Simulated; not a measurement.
**GaAs: Ag on a Ga site**

A defect calculation: Ag on a Ga site in GaAs, supercell of 32 sites, in the charges 0, -1.

Method: DFT LDA, scalar-relativistic, plane waves, PAW.

**The experiment to reproduce.**

From a printed reference work, textbook, for a bulk crystal of GaAs at 298 K: lattice constant a 5.65325 ± 0.00002 Å.

The runs below are set against these values where they give the same quantity.

## (1) The starting structure

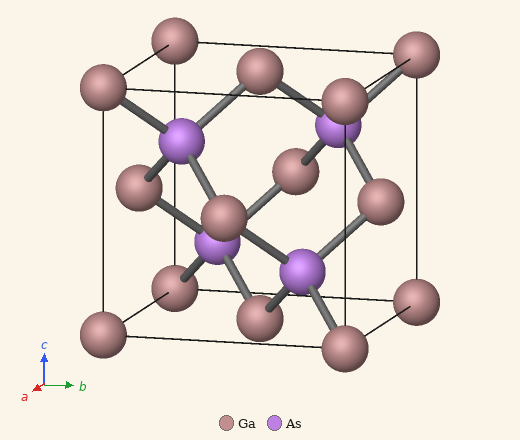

The starting structure, seen slightly off an axis (gallium pink, arsenic purple). Atoms on the faces are drawn again on the opposite ones. The cell drawn here is the conventional one.

As a file:

```
Ga As
1.0
     0.00000    2.87509    2.87509
     2.87509    0.00000    2.87509
     2.87509    2.87509    0.00000
Ga As
1 1
Direct
  0.00000 0.00000 0.00000
  0.75000 0.75000 0.75000
```

The structure comes from the Materials Project (structure only).

## (2) Probe: one point at the start

The input, input.yaml:

```yaml
crystal:
  lattice:
    - [0.0, 2.87509105, 2.87509105]
    - [2.87509105, 0.0, 2.87509105]
    - [2.87509105, 2.87509105, 0.0]
  atoms:
    - { symbol: Ga, position: [0.0, 0.0, 0.0] }
    - { symbol: As, position: [0.75, 0.75, 0.75] }
basis:
  ecutwfc: 420
kpoints:
  mp_grid: { grid: [6, 6, 6] }
hamiltonian:
  xc: lda
scf:
  occupations: { method: gaussian, width: 0.1 }
output:
  forces: true
  stress: true
  eigenvalues: true
```

The run is started by

```
dft run input.yaml --threads 4 --pin off --max-ram 8192MiB --backend cpu --events-out ev --progress --plain --runs-dir out
```

The log of the run (excerpt; [...] marks lines left out):

```text
[...]
SCF converged after 6 iterations
Free energy (F): -8481.213051 eV
[...]
E sigma→0 (E₀):  -8481.212671 eV
Entropy (-TS):   -0.000761 eV (-0.381 meV/atom)
Fermi energy:    7.242201 eV
[...]
--- Forces (eV/Å), atoms counted from 1 ---
  atom   1  Ga    -0.00000000     0.00000000    -0.00000000
  atom   2  As     0.00000000    -0.00000000     0.00000000
[...]
--- Stress (GPa, compression-positive) ---
       -4.667359      -0.000000      -0.000000
       -0.000000      -4.667359       0.000000
       -0.000000       0.000000      -4.667359
  P = ⅓ Tr σ = -4.6674 GPa (-46.674 kbar)
--- Band table (eV; the first three rows and the last of 16) ---
  k-point 0: bands = ["-28.0251", "-28.0251", "-28.0251", "-28.0168", "-28.0168", "-7.6140", "-7.6140", "-7.6140", "-7.5477", "-7.5477", "-5.2243", "7.1205", "7.2090", "7.2090", "7.2090", "10.8719", "10.8719", "10.8719"]
[...]
```

It took 0.47 s on 4 threads of Arm Neoverse V2, shared host; peak memory 0.31 GiB.

Read-out: pressure -4.7 GPa, largest force 0.00 eV/Å, gap on this mesh none (metal). By this gap the next run takes a mesh of 12×12×12.

## (3) Full relaxation

Edit input.yaml of step 2 so:

```diff
@@ -11,3 +11,3 @@
 kpoints:
-  mp_grid: { grid: [6, 6, 6] }
+  mp_grid: { grid: [12, 12, 12] }
 hamiltonian:
@@ -20 +20,6 @@
   eigenvalues: true
+relax:
+  adjacent_minimum: "off"
+  f_tol: 0.005
+  max_steps: 80
+  cell: { stress_tol: 0.05 }
```

The run is started by

```
dft run input.yaml --threads 4 --pin off --max-ram 8192MiB --backend cpu --events-out ev --progress --plain --runs-dir out
```

The log of the run:

```text
Warning: RAYON_NUM_THREADS=4 ignored (pool sized by the plan → 4); use --threads N
Engine: dft, aarch64-unknown-linux-gnu
Pseudopotentials: kind: paw
Pseudopotential: Ga, paw, valence charge 13, recommended cutoff 420 eV (normal), Ga.paw
Pseudopotential: As, paw, valence charge 15, recommended cutoff 420 eV (normal), As.paw
Functional definition: SPW92
  exchange = slater_x
  correlation = pw_c
Crystal: 2 atoms, lattice volume = 47.532 Å³
Basis set: ecut = 420 eV, 941 PW (Γ)
Bands: 18, of which v1, the nominal top of the filled ones, is band 14 counted from 1 (13 counted from 0)
Symmetry: 24 space group operations
Space group: F-43m (ITA 216), of the structure as read, at distance tolerance 3.6e-5 Å
k-points: 72 of 1728 (time reversal used)
Non-local potential: Ga, projectors of the file, l = 0: 2, l = 1: 2, l = 2: 3, l = 3: 1
Non-local potential: As, projectors of the file, l = 0: 2, l = 1: 2, l = 2: 3, l = 3: 1
PAW form: soft (Blöchl's): semilocal exchange-correlation on the pseudo side does not see the compensation charge
PAW frozen core: Ga, regenerated for the run's functional, and the local potential with it (the file was generated under x = pbe(κ = 0.804, μ = 0.2195149727645171), c = pbe(β = 0.06672455060314922))
PAW frozen core: As, regenerated for the run's functional, and the local potential with it (the file was generated under x = pbe(κ = 0.804, μ = 0.2195149727645171), c = pbe(β = 0.06672455060314922))
PAW one-centre angular grid: Ga, 590 points (default); XC on 64 Gauss nodes
PAW one-centre angular grid: As, 590 points (default); XC on 64 Gauss nodes
Initial density: superposition of atomic densities (neutral atoms: chi_scale 0, normalization atom), corrected by the library's trained network
Initial wavefunctions: pseudopotential atomic-orbital guess
Functional: x = slater, c = lda
SCF iter   1: F=—  HF=-8481.243875 eV  |F-HF|=—  |Δ(HF+E_count)|=         —  Δρ=5.30e-3  dr2=9.72e-3  ethr=1.77e-3  ⟨swp⟩=5.3  Hψ=6030  notcnv=0
preconditioner: auto → none  [insulator: Δε(μ)=0.676 eV  Ē_g=15.226 eV  σ=0.100 eV  W_gap=0.77  n_scr=14 (ndim 8)  ℏωp=22.9 eV  f_vac=0.105  D(μ)=0.03/eV (n_scr^D=0)  ε∞_Penn≈3.3]
SCF iter   2: F=—  HF=-8481.240563 eV  |F-HF|=—  |Δ(HF+E_count)|=   3.31e-3  Δρ=2.58e-3  dr2=1.31e-3  ethr=3.47e-5  ⟨swp⟩=2.2  Hψ=2557  notcnv=0
SCF iter   3: F=—  HF=-8481.240445 eV  |F-HF|=—  |Δ(HF+E_count)|=   1.17e-4  Δρ=8.04e-4  dr2=2.37e-4  ethr=4.69e-6  ⟨swp⟩=2.0  Hψ=1930  notcnv=0
SCF iter   4: F=—  HF=-8481.240373 eV  |F-HF|=—  |Δ(HF+E_count)|=   7.26e-5  Δρ=2.70e-4  dr2=1.53e-5  ethr=8.46e-7  ⟨swp⟩=2.0  Hψ=1943  notcnv=0
SCF iter   5: F=—  HF=-8481.240371 eV  |F-HF|=—  |Δ(HF+E_count)|=   2.14e-6  Δρ=2.01e-5  dr2=1.04e-7  ethr=5.46e-8  ⟨swp⟩=2.0  Hψ=1798  notcnv=0
SCF iter   6: F=-8481.240371 eV  HF=-8481.240371 eV  |F-HF|=2.54e-8  |Δ(HF+E_count)|=   4.20e-9  Δρ=7.24e-6  dr2=1.32e-8  ethr=3.57e-10  ⟨swp⟩=5.0  Hψ=5827  notcnv=0
SCF 1 converged in 6 iterations: F = -8481.240371 eV  dr2 = 1.32e-8
relax step   1: F+E_penalty+E_count = -8481.24037065 eV  Δ(F+E_penalty+E_count) = +0.000e0 eV  max|allowed force component| = 1.029e-16 eV/Å  Δτ_max = 0.0000 Å  P = -4.782 GPa  Ω = 47.532 Å³  (6 SCF iters, dr2 threshold 1.00e-7 eV, accepted)
[... 13 lines left out ...]
relax step   2: F+E_penalty+E_count = -8481.29692325 eV  Δ(F+E_penalty+E_count) = -5.655e-2 eV  max|allowed force component| = 2.913e-17 eV/Å  Δτ_max = 0.0000 Å  P = -0.765 GPa  Ω = 44.449 Å³  energy of the carried Pulay correction = +5.232e-4 eV  (6 SCF iters, dr2 threshold 2.00e-7 eV, accepted)
[... 9 lines left out ...]
relax step   3: F+E_penalty+E_count = -8481.29811520 eV  Δ(F+E_penalty+E_count) = -1.192e-3 eV  max|allowed force component| = 2.486e-17 eV/Å  Δτ_max = 0.0000 Å  P = +0.129 GPa  Ω = 43.906 Å³  energy of the carried Pulay correction = +6.189e-4 eV  (4 SCF iters, dr2 threshold 2.00e-7 eV, accepted)
[... 7 lines left out ...]
relax step   4: F+E_penalty+E_count = -8481.29813170 eV  Δ(F+E_penalty+E_count) = -1.650e-5 eV  max|allowed force component| = 3.759e-17 eV/Å  Δτ_max = 0.0000 Å  P = -0.003 GPa  Ω = 43.984 Å³  energy of the carried Pulay correction = +6.052e-4 eV  (3 SCF iters, dr2 threshold 4.14e-8 eV, accepted)
[... 10 lines left out ...]
relax step   5: F+E_penalty+E_count = -8481.29756328 eV  Δ(F+E_penalty+E_count) = +5.684e-4 eV  max|allowed force component| = 2.718e-17 eV/Å  Δτ_max = 0.0000 Å  P = -0.006 GPa  Ω = 43.984 Å³  stress off target by 5.66e-3 GPa  SCF on the basis re-selected at this cell (its energy is not comparable with the rows above)  (6 SCF iters)
basis re-selected at this cell: Δ(F+E_penalty+E_count) = +5.684e-4 eV, ΔP = -0.003 GPa vs the last step (what re-selecting the basis moved, of the pressure what is left beyond the Pulay correction that the steps carried, after the strain that the cell walked since its last selection, with what the two solves' SCF thresholds leave and, on support functions, any second-order correction that the steps lacked; it is no measure of the basis error at this ecutwfc). The dense FFT grid was sized anew with the basis: this SCF ran on 27×27×27 points, the steps before it on 30×30×30, so part of this shift can come from that change (see relax.cell in the input reference). This SCF's stress stands 5.66e-3 GPa from its target on what of the cell is left free (relax.cell.stress_tol is 5.00e-2 GPa) and its largest allowed force component is 2.72e-17 eV/Å (relax.f_tol is 5.00e-3 eV/Å): within both
SCF converged after 6 iterations
Free energy (F): -8481.297563 eV
Harris-Foulkes:  -8481.297563 eV  (|F-HF|=3.64e-12)
Internal energy: -8481.297563 eV  (E = F + TS)
E sigma→0 (E₀):  -8481.297563 eV
Entropy (-TS):   -0.000000 eV (-0.000 meV/atom)
Fermi energy:    8.491611 eV
--- Per-component energies (eV) ---
  E_band       = -315.035910
  E_kinetic    = 220.937662
  E_local      = -3887.743077  (includes V_loc(G=0)·N_el)
  E_nonlocal   = -238.592239
  E_hartree    = 1958.217713
  E_xc         = -148.328585
  E_vxc        = -138.914597  (∫ρ·V_xc dr)
  E_paw        = -3666.630249  (= ΣΔE_a)
  E_vpaw       = -187.158934  (= ΣTr[D̂ρ^β])
  E_aug_tail   = -0.000107  (compensation charges beyond the density's cutoff)
  E_ewald      = -2722.962392
  E_core_change = 3.803710  (= ΣΔE_core)
  E_smearing   = -0.000000  (= −TS)
  E_closure    = -0.000000  (closes the sum)
  Σ components = -8481.297563   (vs F -8481.297563, Δ=0.00e0)
--- Forces (eV/Å), atoms counted from 1 ---
  atom   1  Ga    -0.00000000    -0.00000000     0.00000000
  atom   2  As     0.00000000    -0.00000000     0.00000000
  max |Σ_I F_I| component: 3.82e-17 eV/Å
--- Stress (GPa, compression-positive) ---
       -0.005658      -0.000000      -0.000000
       -0.000000      -0.005658       0.000000
       -0.000000       0.000000      -0.005658
  P = ⅓ Tr σ = -0.0057 GPa (-0.057 kbar)
--- Band table (eV; the first three rows and the last of 72) ---
  k-point 0: bands = ["-27.0886", "-27.0886", "-27.0886", "-27.0775", "-27.0775", "-6.7099", "-6.7099", "-6.7099", "-6.6250", "-6.6250", "-4.7399", "8.2379", "8.2379", "8.2379", "8.7242", "11.9334", "11.9334", "11.9334"]
  k-point 1: bands = ["-27.0886", "-27.0885", "-27.0885", "-27.0775", "-27.0775", "-6.7170", "-6.7081", "-6.7081", "-6.6252", "-6.6252", "-4.6549", "6.9846", "8.1186", "8.1186", "9.5834", "12.0872", "12.1085", "12.1085"]
  k-point 2: bands = ["-27.0885", "-27.0883", "-27.0883", "-27.0775", "-27.0775", "-6.7353", "-6.7034", "-6.7034", "-6.6253", "-6.6253", "-4.4074", "5.4494", "7.8399", "7.8399", "9.8334", "12.4977", "12.4977", "12.8979"]
  k-point 71: bands = ["-27.0883", "-27.0879", "-27.0866", "-27.0777", "-27.0768", "-6.8182", "-6.6758", "-6.6621", "-6.6368", "-6.6214", "-2.0660", "1.4370", "4.5555", "4.7462", "12.8914", "12.8993", "13.6262", "14.2068"]
--- Relaxed structure (4 steps of the walk, 4 accepted, 1 SCFs on fresh bases) ---
  F+E_penalty+E_count = -8481.29756328 eV   max|allowed force component| = 2.718e-17 eV/Å   (the final SCF, on the basis selected at the relaxed cell)
  cell:  # Å, volume = 43.9836 Å³
    - [-1.2483661480594193e-33, 2.8016907857044773, 2.8016907857044773]
    - [2.8016907857044773, 3.499883665095159e-33, 2.8016907857044773]
    - [2.8016907857044773, 2.8016907857044773, 4.340620050522931e-33]
  atoms:
    - { symbol: Ga, position: [7.44529772754639e-34, -8.003520612460834e-34, -7.18014185721203e-34] }
    - { symbol: As, position: [0.75, 0.75, 0.75] }
```

Wall time 6.8 s (4 threads of Arm Neoverse V2, shared host); peak memory 0.42 GiB.

Relaxation path:

| step | E - E(step 1) (eV/cell) | largest force component (eV/Å) | pressure (GPa) | volume (Å³) |
| --- | --- | --- | --- | --- |
| 1 | 0.0000 | 0.0000 | -4.78 | 47.53 |
| 2 | -0.0566 | 0.0000 | -0.77 | 44.45 |
| 3 | -0.0577 | 0.0000 | 0.13 | 43.91 |
| 4 | -0.0578 | 0.0000 | 0.00 | 43.98 |
| 5 | -0.0572 | 0.0000 | -0.01 | 43.98 |

Step 1 is the start. Step 5 repeats the geometry before it on a plane-wave basis chosen anew for that cell, so its energy need not be comparable with the rows above.

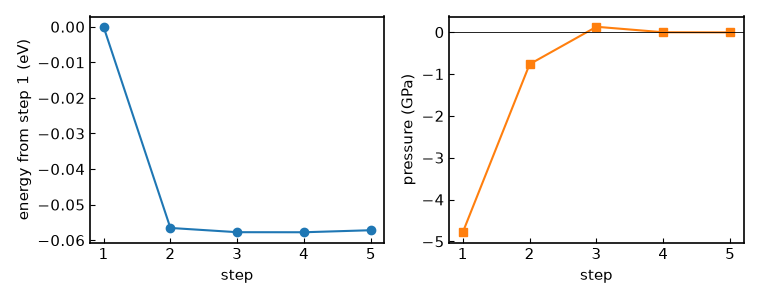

Energy and pressure along the relaxation.

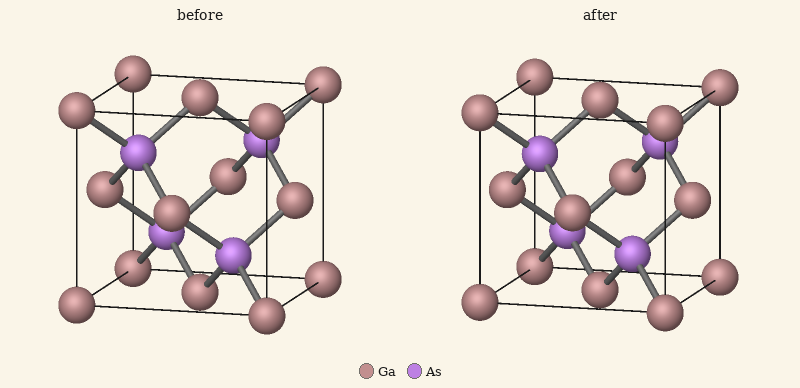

Before and after, at one scale.

Lengths and angles in the start's conventional setting:

|  | before | after | change |
| --- | --- | --- | --- |
| a (Å) | 5.750 | 5.603 | -2.6 % |
| b (Å) | 5.750 | 5.603 | -2.6 % |
| c (Å) | 5.750 | 5.603 | -2.6 % |
| volume (Å³/atom) | 23.77 | 21.99 | -7.5 % |
| shortest distance (Å) | 2.490 | 2.426 | -2.6 % |
| space group (0.01 Å) | F-43m | F-43m | same |

The run keeps the 24 symmetry operations of the start, so it could not have lowered the symmetry.

## (4) Changed: mp_grid.shift [0.5, 0.5, 0.5]

The input, input.yaml:

```yaml
crystal:
  lattice:
    - [0.0, 2.8016907857, 2.8016907857]
    - [2.8016907857, 0.0, 2.8016907857]
    - [2.8016907857, 2.8016907857, 0.0]
  atoms:
    - { symbol: Ga, position: [0.0, 0.0, 0.0] }
    - { symbol: As, position: [0.75, 0.75, 0.75] }
basis:
  ecutwfc: 420
kpoints:
  mp_grid: { grid: [12, 12, 12], shift: [0.5, 0.5, 0.5] }
hamiltonian:
  xc: lda
scf:
  occupations: { method: gaussian, width: 0.1 }
output:
  forces: true
  eigenvalues: true
  stress: true
```

The run is started by

```
dft run input.yaml --threads 4 --pin off --max-ram 8192MiB --backend cpu --events-out ev --progress --plain --runs-dir out
```

The log of the run (excerpt; [...] marks lines left out):

```text
Warning: crystal.symmetry: narrowed to the stabiliser of the k-point mesh — unitary ops 24 → 6; excluded 18 operations that carry a point of the 12×12×12 mesh (shift [0.5, 0.5, 0.5]) off the mesh (the run samples exactly the mesh kpoints.mp_grid names, as under crystal.symmetry.detect: [...]
Warning: RAYON_NUM_THREADS=4 ignored (pool sized by the plan → 4); use --threads N
[...]
[... 3 set-up lines as earlier in the session ...]
[...]
E sigma→0 (E₀):  -8481.298031 eV
Fermi energy:    8.679526 eV
[...]
--- Forces (eV/Å), atoms counted from 1 ---
  atom   1  Ga     0.00071957     0.00071957     0.00071957
  atom   2  As    -0.00071950    -0.00071950    -0.00071950
[...]
--- Stress (GPa, compression-positive) ---
        0.004293      -0.001293      -0.001293
       -0.001293       0.004293      -0.001293
       -0.001293      -0.001293       0.004293
  P = ⅓ Tr σ = 0.0043 GPa (0.043 kbar)
--- Band table (eV; the first three rows and the last of 182) ---
  k-point 0: bands = ["-27.0892", "-27.0890", "-27.0890", "-27.0780", "-27.0780", "-6.7113", "-6.7089", "-6.7089", "-6.6246", "-6.6246", "-4.7188", "7.7234", "8.2063", "8.2063", "9.1461", "11.9595", "11.9797", "11.9797"]
[...]
```

Wall time 2.8 s (4 threads of Arm Neoverse V2, shared host); peak memory 0.45 GiB.

```csv
run,ending,energy change,pressure (GPa),gap (eV),force (eV/Å),cycles,time
step 3,converged,0,0.0,0.49,0.00,-,6.8 s
variant,converged,-0.2 meV/atom,0.0,0.94,0.00,6,2.8 s
```

Changing the k-point mesh moves the energy by -0.2 meV/atom, and the gap on the mesh goes from 0.49 to 0.94 eV. The energy is not variational in the mesh, so the sign tells nothing. A gap read on a mesh depends on which points the mesh holds, and a coarse mesh shifts the density too.

## (5) Relaxation repeated from the new cell

The input, input.yaml:

```yaml
crystal:
  lattice:
    - [0.0, 2.8016907857, 2.8016907857]
    - [2.8016907857, 0.0, 2.8016907857]
    - [2.8016907857, 2.8016907857, 0.0]
  atoms:
    - { symbol: Ga, position: [0.0, 0.0, 0.0] }
    - { symbol: As, position: [0.75, 0.75, 0.75] }
basis:
  ecutwfc: 420
kpoints:
  mp_grid: { grid: [12, 12, 12] }
hamiltonian:
  xc: lda
scf:
  occupations: { method: gaussian, width: 0.02 }
output:
  forces: true
  stress: true
  eigenvalues: true
  write_density: true
  write_potential: true
  elf: true
  volumetric_format: npy
relax:
  adjacent_minimum: "off"
  f_tol: 0.005
  max_steps: 80
  cell: { stress_tol: 0.05 }
```

The run is started by

```
dft run input.yaml --threads 4 --pin off --max-ram 8192MiB --backend cpu --events-out ev --progress --plain --runs-dir out
```

The log of the run (excerpt; [...] marks lines left out):

```text
Warning: RAYON_NUM_THREADS=4 ignored (pool sized by the plan → 4); use --threads N
[...]
[... 4 set-up lines as earlier in the session ...]
[...]
Crystal: 2 atoms, lattice volume = 43.984 Å³
Basis set: ecut = 420 eV, 869 PW (Γ)
[...]
--- Relaxed structure (1 steps of the walk, 1 accepted, 1 SCFs on fresh bases) ---
  F+E_penalty+E_count = -8481.29756326 eV   max|allowed force component| = 9.252e-17 eV/Å   (the final SCF, on the basis selected at the relaxed cell)
  cell:  # Å, volume = 43.9836 Å³
    - [0.0, 2.8016907857, 2.8016907857]
    - [2.8016907857, 0.0, 2.8016907857]
    - [2.8016907857, 2.8016907857, 0.0]
  atoms:
    - { symbol: Ga, position: [0.0, 0.0, 0.0] }
    - { symbol: As, position: [0.75, 0.75, 0.75] }
```

Wall time 3 s (4 threads of Arm Neoverse V2, shared host); peak memory 0.4 GiB.

Relaxation path:

```
step  energy from step 1 (eV/cell)  largest force component (eV/Å)  pressure (GPa)  volume (Å³)
   1                        0.0000                          0.0000           -0.01        43.98
   2                        0.0000                          0.0000           -0.01        43.98
```

Step 1 is the start. Step 2 repeats the geometry before it on a plane-wave basis chosen anew for that cell, so its energy need not be comparable with the rows above.

Lengths and angles in the start's conventional setting:

|  | before | after | change |
| --- | --- | --- | --- |
| a (Å) | 5.603 | 5.603 | 0.0 % |
| b (Å) | 5.603 | 5.603 | 0.0 % |
| c (Å) | 5.603 | 5.603 | 0.0 % |
| volume (Å³/atom) | 21.99 | 21.99 | 0.0 % |
| shortest distance (Å) | 2.426 | 2.426 | 0.0 % |
| space group (0.01 Å) | F-43m | F-43m | same |

Forces and stress were held to the start's 24 operations: a distortion of lower symmetry was not tested.

Axes a, b and c in the maps are those of this run's conventional cell (a, b, c = 5.603, 5.603, 5.603 Å).

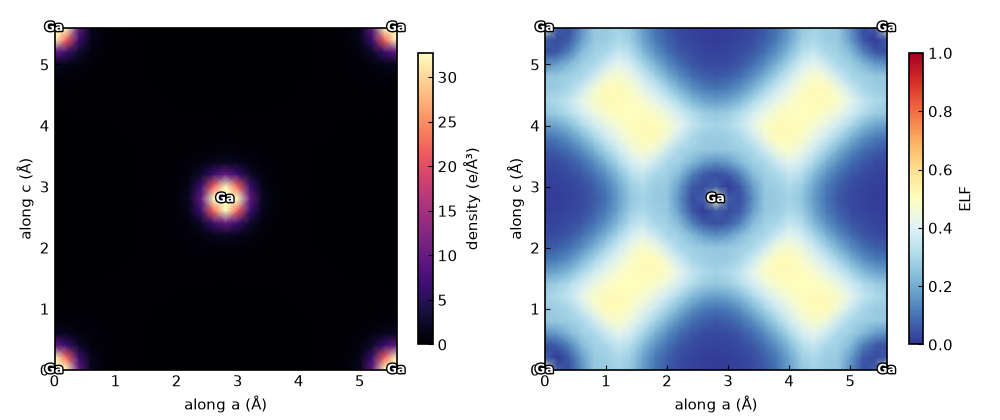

Density (left) and ELF (right) in a lattice plane of the grid's cell (edges 5.60 and 5.60 Å, at 0.000 of the third edge), which holds Ga. Only atoms in the plane are labelled; the density scale stops at 32.71 e/Å³. Both are smooth fields of the valence electrons: close to the nuclei they are not physical.

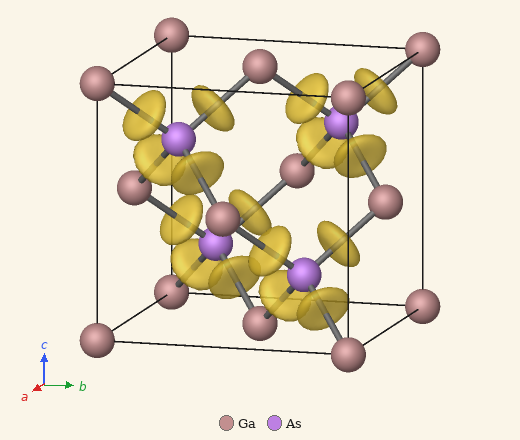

Surface of ELF = 0.70, drawn in one cell.

Maxima of ELF outside the ion cores: 0.76 on the As–Ga line, 1.0 Å from As.

## (6) Band edges over the zone of the host

Edit input.yaml of step 5 so:

```diff
@@ -10,4 +10,6 @@
   ecutwfc: 420
+  xc_grid: 2
 kpoints:
   mp_grid: { grid: [12, 12, 12] }
+  band_path: { path: [VBM, CBM], npoints: 2 }
 hamiltonian:
@@ -20,10 +22 @@
   eigenvalues: true
-  write_density: true
-  write_potential: true
-  elf: true
-  volumetric_format: npy
-relax:
-  adjacent_minimum: "off"
-  f_tol: 0.005
-  max_steps: 80
-  cell: { stress_tol: 0.05 }
```

The run is started by

```
dft run input.yaml --threads 4 --pin off --max-ram 8192MiB --backend cpu --events-out ev --progress --plain --runs-dir out
```

The log of the run (excerpt; [...] marks lines left out):

```text
[...]
SCF converged after 6 iterations
Free energy (F): -8481.297564 eV
[...]
E sigma→0 (E₀):  -8481.297564 eV
Fermi energy:    8.481527 eV
[...]
--- Forces (eV/Å), atoms counted from 1 ---
  atom   1  Ga    -0.00000000     0.00000000    -0.00000000
  atom   2  As     0.00000000     0.00000000     0.00000000
[...]
--- Stress (GPa, compression-positive) ---
       -0.005718      -0.000000      -0.000000
        0.000000      -0.005718       0.000000
       -0.000000       0.000000      -0.005718
  P = ⅓ Tr σ = -0.0057 GPa (-0.057 kbar)
--- Band table (eV; the first three rows and the last of 72) ---
  k-point 0: bands = ["-27.0885", "-27.0885", "-27.0885", "-27.0775", "-27.0775", "-6.7097", "-6.7097", "-6.7097", "-6.6249", "-6.6249", "-4.7399", "8.2379", "8.2379", "8.2379", "8.7242", "11.9334", "11.9334", "11.9334"]
[...]
```

Run time: 2.2 s. Hardware: 4 threads of Arm Neoverse V2, shared host; peak memory 0.38 GiB.

bands.tsv puts the valence top at k = (0.000, 0.000, 0.000) and the conduction bottom at (0.000, 0.000, 0.000) (fractions of the reciprocal vectors), 0.486 eV apart.

[end of part 1 of 3]
